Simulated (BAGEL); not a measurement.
# BF3 (boron trifluoride) at 4 levels

Wanted: a comparison of 4 runs (B3LYP/6-31G*, B3LYP/aug-cc-pVDZ, PBE0/aug-cc-pVDZ, RI-MP2/aug-cc-pVDZ) of BF3 (boron trifluoride). 

The calculation is run with BAGEL 1.2.2.

**Experimental background.**

Boron trifluoride is a planar molecule of $D_{3h}$ symmetry. A compiled B–F distance, obtained from electron diffraction and infrared data, is $1.313$ Å [8].

Compiled vibrational fundamentals for the isotopologue $^{10}$BF$_3$ are $888\ \mathrm{cm^{-1}}$ for $\nu_1$ ($A_1'$), $718\ \mathrm{cm^{-1}}$ for $\nu_2$ ($A_2''$), $1505\ \mathrm{cm^{-1}}$ for $\nu_3$ ($E'$) and $482\ \mathrm{cm^{-1}}$ for $\nu_4$ ($E'$) [6]. In absolute terms the boron mass matters most for $\nu_3$, which lies some $50\ \mathrm{cm^{-1}}$ lower in the more abundant $^{11}$BF$_3$, whereas $\nu_1$ leaves the boron atom at rest and is almost unaffected. Compared with a static calculation, vibrational averaging lengthens the bond by a few thousandths of an ångström, and anharmonicity places the fundamentals about 1–2 % below the harmonic wavenumbers.

The compiled enthalpy of formation of the gas from the elements is $-271.082\ \mathrm{kcal\,mol^{-1}}$ at 0 K [1] and $-1135.95 \pm 0.8\ \mathrm{kJ\,mol^{-1}}$ at 298.15 K [2]. The standard molar entropy of the gas at 298.15 K is given as $254.12\ \mathrm{J\,mol^{-1}\,K^{-1}}$ [5].

Compiled ionisation energies from ultraviolet photoelectron spectroscopy cover four bands. The first, assigned to $1a_2'$, has an adiabatic energy of $15.57 \pm 0.02$ eV and a vertical energy of $15.95 \pm 0.02$ eV [4]. In the same order, the values are $16.30 \pm 0.01$ and $16.67 \pm 0.01$ eV for $1e''$, $16.92 \pm 0.01$ and $17.14 \pm 0.01$ eV for $3e'$, and $18.98 \pm 0.01$ and $19.13 \pm 0.02$ eV for $1a_2''$ [4]. The assignment of the first three bands is disputed: another study gives them to $3e'$, $1a_2'$ and $1e''$, in that order [4]. The gap between adiabatic and vertical energies narrows from $0.38$ eV in the first band to $0.15$ eV in the last.

Vacuum-ultraviolet absorption was measured with synchrotron radiation on gas enriched in $^{10}$B, at pressures up to 101 kPa; the uncertainty of $\pm 0.25$ nm on each peak reflects the spectrometer resolution [3]. The absorption in this range is very weak. Peaks occur at $137.88$, $139.41$ and $140.76$ nm in one band, and at $154.56$, $157.37$ and $159.95$ nm in a second [3]. A third band has peaks at $193.97$, $195.59$, $197.04$, $198.62$, $200.16$, $201.70$ and $203.37$ nm, tentatively read as a vibrational series of a transition that changes the molecular symmetry [3]. Neighbouring peaks in this band are about $0.05$ eV apart; if the reading is right, they mark vibronic levels, and no single one gives the vertical excitation energy. At shorter wavelengths, earlier work quoted in the same paper found its longest-wavelength distinctive feature at 95 nm, with a peak cross section of 45 Mb [3].

The compiled average dipole polarizability of the ground state is $3.31 \times 10^{-24}\ \mathrm{cm^3}$ [7]. This is well above the usual electronic polarizability, about $2.4 \times 10^{-24}\ \mathrm{cm^3}$, and is unsuited to comparison with a purely electronic result.

Compiled nuclear magnetic resonance data give a $^{19}$F shift of $-131$ ppm relative to CFCl$_3$, a $^{11}$B shift of $10$ ppm relative to Et$_2$O·BF$_3$, and a one-bond $^{11}$B–$^{19}$F coupling of $15$ Hz [9].

Sources

[1] a printed reference work, on thermochemical data of barium, beryllium, bismuth, boron compounds
[2] a printed reference work, on standard thermochemical values of elements and compounds
[3] "High-resolution, vacuum-ultraviolet absorption spectrum of boron trifluoride" (2014, arXiv:1410.4737)
[4] a printed reference work, on ultraviolet photoelectron ionization energies of small molecules
[5] a printed reference work, on thermodynamic functions of common elements and compounds
[6] a printed reference work, on vibrational frequencies of planar XY3 molecules and ions
[7] a printed reference work, on average electric dipole polarizabilities of molecules
[8] a printed reference work, on gas-phase structures of small inorganic molecules
[9] a printed reference work, on NMR chemical shifts and coupling constants of heteronuclei

The runs below aren't set against these values.

## 1. The system as given

The species is BF3 (4 atoms), meant as a singlet with charge 0. SMILES: `FB(F)F`. The shape is that of a PBE0-D4/def2-TZVP optimisation.

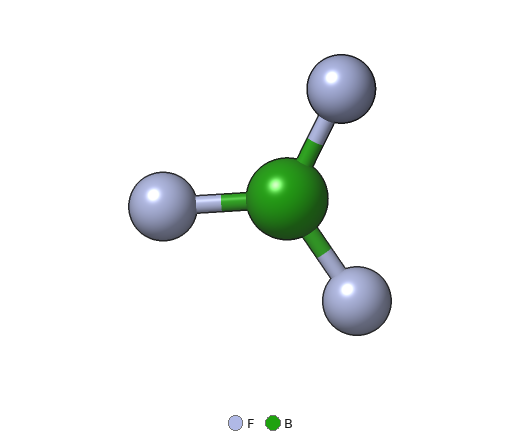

The structure, seen from a chosen angle (fluorine light blue, boron green).

## 2. A single-point energy at B3LYP/6-31G(d) (density fitting with cc-pvqz-jkfit, spherical functions) (run 1)

dft.json reads:

```json
{ "bagel": [

{
  "title": "molecule",
  "basis": "6-31gs.json",
  "df_basis": "cc-pvqz-jkfit",
  "angstrom": true,
  "geometry": [
    { "atom": "F", "xyz": [       0.543870,       0.210740,       1.174280 ] },
    { "atom": "B", "xyz": [       0.000020,       0.000000,       0.000010 ] },
    { "atom": "F", "xyz": [      -0.265170,      -1.223510,      -0.389620 ] },
    { "atom": "F", "xyz": [      -0.278730,       1.012770,      -0.784660 ] }
  ]
},

{
  "title": "ks",
  "xc_func": "b3lyp"
},

{
  "title": "print",
  "file": "orbitals.molden",
  "orbitals": true
}

]}
```

The basis set 6-31G* is read from a file made from the Basis Set Exchange's data (not shown).

Command:

```console
$ BAGEL_NUM_THREADS=1 BAGEL dft.json > dft.out
```

Standard output:

```text
* using 1 threads per process

  ===============================================================
  ===============================================================

  *** Geometry ***

  { "atom" : "F", "xyz" : [      1.027765,      0.398241,      2.219068 ] },
  { "atom" : "B", "xyz" : [      0.000038,      0.000000,      0.000019 ] },
  { "atom" : "F", "xyz" : [     -0.501099,     -2.312099,     -0.736275 ] },
  { "atom" : "F", "xyz" : [     -0.526723,      1.913858,     -1.482793 ] },

  Number of auxiliary basis functions:      424

  Since a DF basis is specified, we compute 2- and 3-index integrals:
    o Being stored without compression. Storage requirement is 0.011 GB

  Number of basis functions:       56
  Number of electrons      :       32

    * METHOD: MOLECULE                             0.13

  *** Kohn-Sham DFT ***

    * Removing 6066 points whose weight is below 1.00e-10
    * Grid points: 53558

  === Nuclear Repulsion ===
   111.1091462708

       - DIIS with orbital gradients will be used.

  === KS iteration (b3lyp / 6-31gs.json) ===
      0       -305.70752014          0.18399474           0.13
      1       -301.60192526          0.22814030           0.10
      2       -313.42693554          0.17690616           0.09
[... 12 lines of this table left out ...]
     15       -324.54901514          0.00000000           0.09
    * SCF iteration converged.

    * Permanent dipole moment:
           (   -0.000058,    -0.000002,    -0.000031) a.u.

    * METHOD: KS                                   1.64

    * METHOD: PRINT                                0.01

  ===============================================================
```

Run time: 1.9 s. Hardware: 1 thread of Arm Neoverse V1, shared host; peak memory 0.17 GiB.

## 3. The energy at B3LYP/aug-cc-pVDZ (density fitting with cc-pvqz-jkfit) (run 2)

job.json reads:

```json
{ "bagel": [

{
  "title": "molecule",
  "basis": "aug-cc-pvdz.json",
  "df_basis": "cc-pvqz-jkfit",
  "angstrom": "true",
  "geometry": [
    { "atom": "F", "xyz": [    0.543870,    0.210740,    1.174280 ] },
    { "atom": "B", "xyz": [    0.000020,    0.000000,    0.000010 ] },
    { "atom": "F", "xyz": [   -0.265170,   -1.223510,   -0.389620 ] },
    { "atom": "F", "xyz": [   -0.278730,    1.012770,   -0.784660 ] }
  ]
},
{ "title": "ks", "xc_func": "b3lyp" },
{ "title": "print", "file": "orbitals.molden", "orbitals": "true" }

]}
```

The basis set aug-cc-pVDZ is read from a file made from the Basis Set Exchange's data (not shown).

Command:

```console
$ BAGEL_NUM_THREADS=1 BAGEL job.json > job.out
```

Standard output:

```text
* using 1 threads per process

  ===============================================================
  ===============================================================

  *** Geometry ***

  { "atom" : "F", "xyz" : [      1.027765,      0.398241,      2.219068 ] },
  { "atom" : "B", "xyz" : [      0.000038,      0.000000,      0.000019 ] },
  { "atom" : "F", "xyz" : [     -0.501099,     -2.312099,     -0.736275 ] },
  { "atom" : "F", "xyz" : [     -0.526723,      1.913858,     -1.482793 ] },

  Number of auxiliary basis functions:      424

  Since a DF basis is specified, we compute 2- and 3-index integrals:
    o Being stored without compression. Storage requirement is 0.029 GB

  Number of basis functions:       92
  Number of electrons      :       32

    * METHOD: MOLECULE                             0.17

  *** Kohn-Sham DFT ***

    * Removing 6066 points whose weight is below 1.00e-10
    * Grid points: 53558

  === Nuclear Repulsion ===
   111.1091462708

       - DIIS with orbital gradients will be used.

  === KS iteration (b3lyp / aug-cc-pvdz.json) ===
      0       -304.36924214          0.09945832           0.21
      1       -290.06926936          0.19425447           0.19
      2       -311.97192360          0.09016822           0.19
[... 12 lines of this table left out ...]
     15       -324.59544315          0.00000000           0.19
    * SCF iteration converged.

    * Permanent dipole moment:
           (   -0.000057,    -0.000002,    -0.000032) a.u.

    * METHOD: KS                                   3.26

    * METHOD: PRINT                                0.02

  ===============================================================
```

Wall time 3.6 s (1 thread of Arm Neoverse V1, shared host); peak memory 0.26 GiB.

Run 3 isn't shown in full; the table further down has it.

## 4. The energy at RI-MP2/aug-cc-pVDZ (density fitting with cc-pvqz-jkfit) (run 4)

calc.json reads:

```json
{ "bagel": [

{
  "title": "molecule",
  "basis": "aug-cc-pvdz.json",
  "df_basis": "cc-pvqz-jkfit",
  "angstrom": true,
  "geometry": [
    { "atom": "F", "xyz": [       0.543870,       0.210740,       1.174280 ] },
    { "atom": "B", "xyz": [       0.000020,       0.000000,       0.000010 ] },
    { "atom": "F", "xyz": [      -0.265170,      -1.223510,      -0.389620 ] },
    { "atom": "F", "xyz": [      -0.278730,       1.012770,      -0.784660 ] }
  ]
},

{ "title": "hf" },

{ "title": "mp2", "ncore": 4 }

]}
```

The basis set aug-cc-pVDZ is read from a file made from the Basis Set Exchange's data (not shown).

Command:

```console
$ BAGEL_NUM_THREADS=1 BAGEL calc.json > calc.out
```

Standard output:

```text
* using 1 threads per process

  ===============================================================
  ===============================================================

  *** Geometry ***

  { "atom" : "F", "xyz" : [      1.027765,      0.398241,      2.219068 ] },
  { "atom" : "B", "xyz" : [      0.000038,      0.000000,      0.000019 ] },
  { "atom" : "F", "xyz" : [     -0.501099,     -2.312099,     -0.736275 ] },
  { "atom" : "F", "xyz" : [     -0.526723,      1.913858,     -1.482793 ] },

[... 23 lines left out ...]
    * SCF iteration converged.
[... 1 line left out ...]
    * Permanent dipole moment:
[... 2 lines left out ...]
    * METHOD: HF                                   0.57

  *** RHF ***

  === Nuclear Repulsion ===
   111.1091462708

      * DIIS with orbital gradients will be used.

  === RHF iteration (aug-cc-pvdz.json) ===
      0       -323.22271189          0.00000000           0.05
    * SCF iteration converged.

    * Permanent dipole moment:
           (   -0.000072,    -0.000003,    -0.000036) a.u.

  === DF-MP2 calculation ===

    * freezing 4 orbitals
    * 3-index integral transformation done
    * assembly done

      MP2 correlation energy:   -0.6818606151      0.05

      MP2 total energy:       -323.9045725100

    * METHOD: MP2                                  0.15

  ===============================================================
```

It took 1 s on 1 thread of Arm Neoverse V1, shared host; peak memory 0.098 GiB.

## 5. Overview of the runs

| run | level | frozen core orbitals | energy (Eh) | dipole moment (D) | HOMO energy (eV) | LUMO energy (eV) | wall time |
| --- | --- | --- | --- | --- | --- | --- | --- |
| 1 | B3LYP/6-31G* (density fitting with cc-pvqz-jkfit, spherical functions) | – | -324.549015 | 0.00 | -11.25 | 1.09 | 1.9 s |
| 2 | B3LYP/aug-cc-pVDZ (density fitting with cc-pvqz-jkfit) | – | -324.595443 | 0.00 | -11.95 | -0.50 | 3.6 s |
| 3 | PBE0/aug-cc-pVDZ (density fitting with cc-pvqz-jkfit) | – | -324.274338 | 0.00 | -12.29 | -0.16 | 3.6 s |
| 4 | RI-MP2/aug-cc-pVDZ (density fitting with cc-pvqz-jkfit) | 4 | -323.904573 | – | – | – | 1 s |

## 6. Outcome

```
                                          quantity          value
                               run 4: total energy  -323.90457 Eh
run 4: correlation energy (4 core orbitals frozen)     -681.9 mEh
```

Over runs 1, 2, 3 the HOMO–LUMO gap runs from 11.46 eV (B3LYP/aug-cc-pVDZ) to 12.33 eV (B3LYP/6-31G*). Totals of different functionals can't be ranked against each other. All runs together took 10 s, the longest 3.6 s.
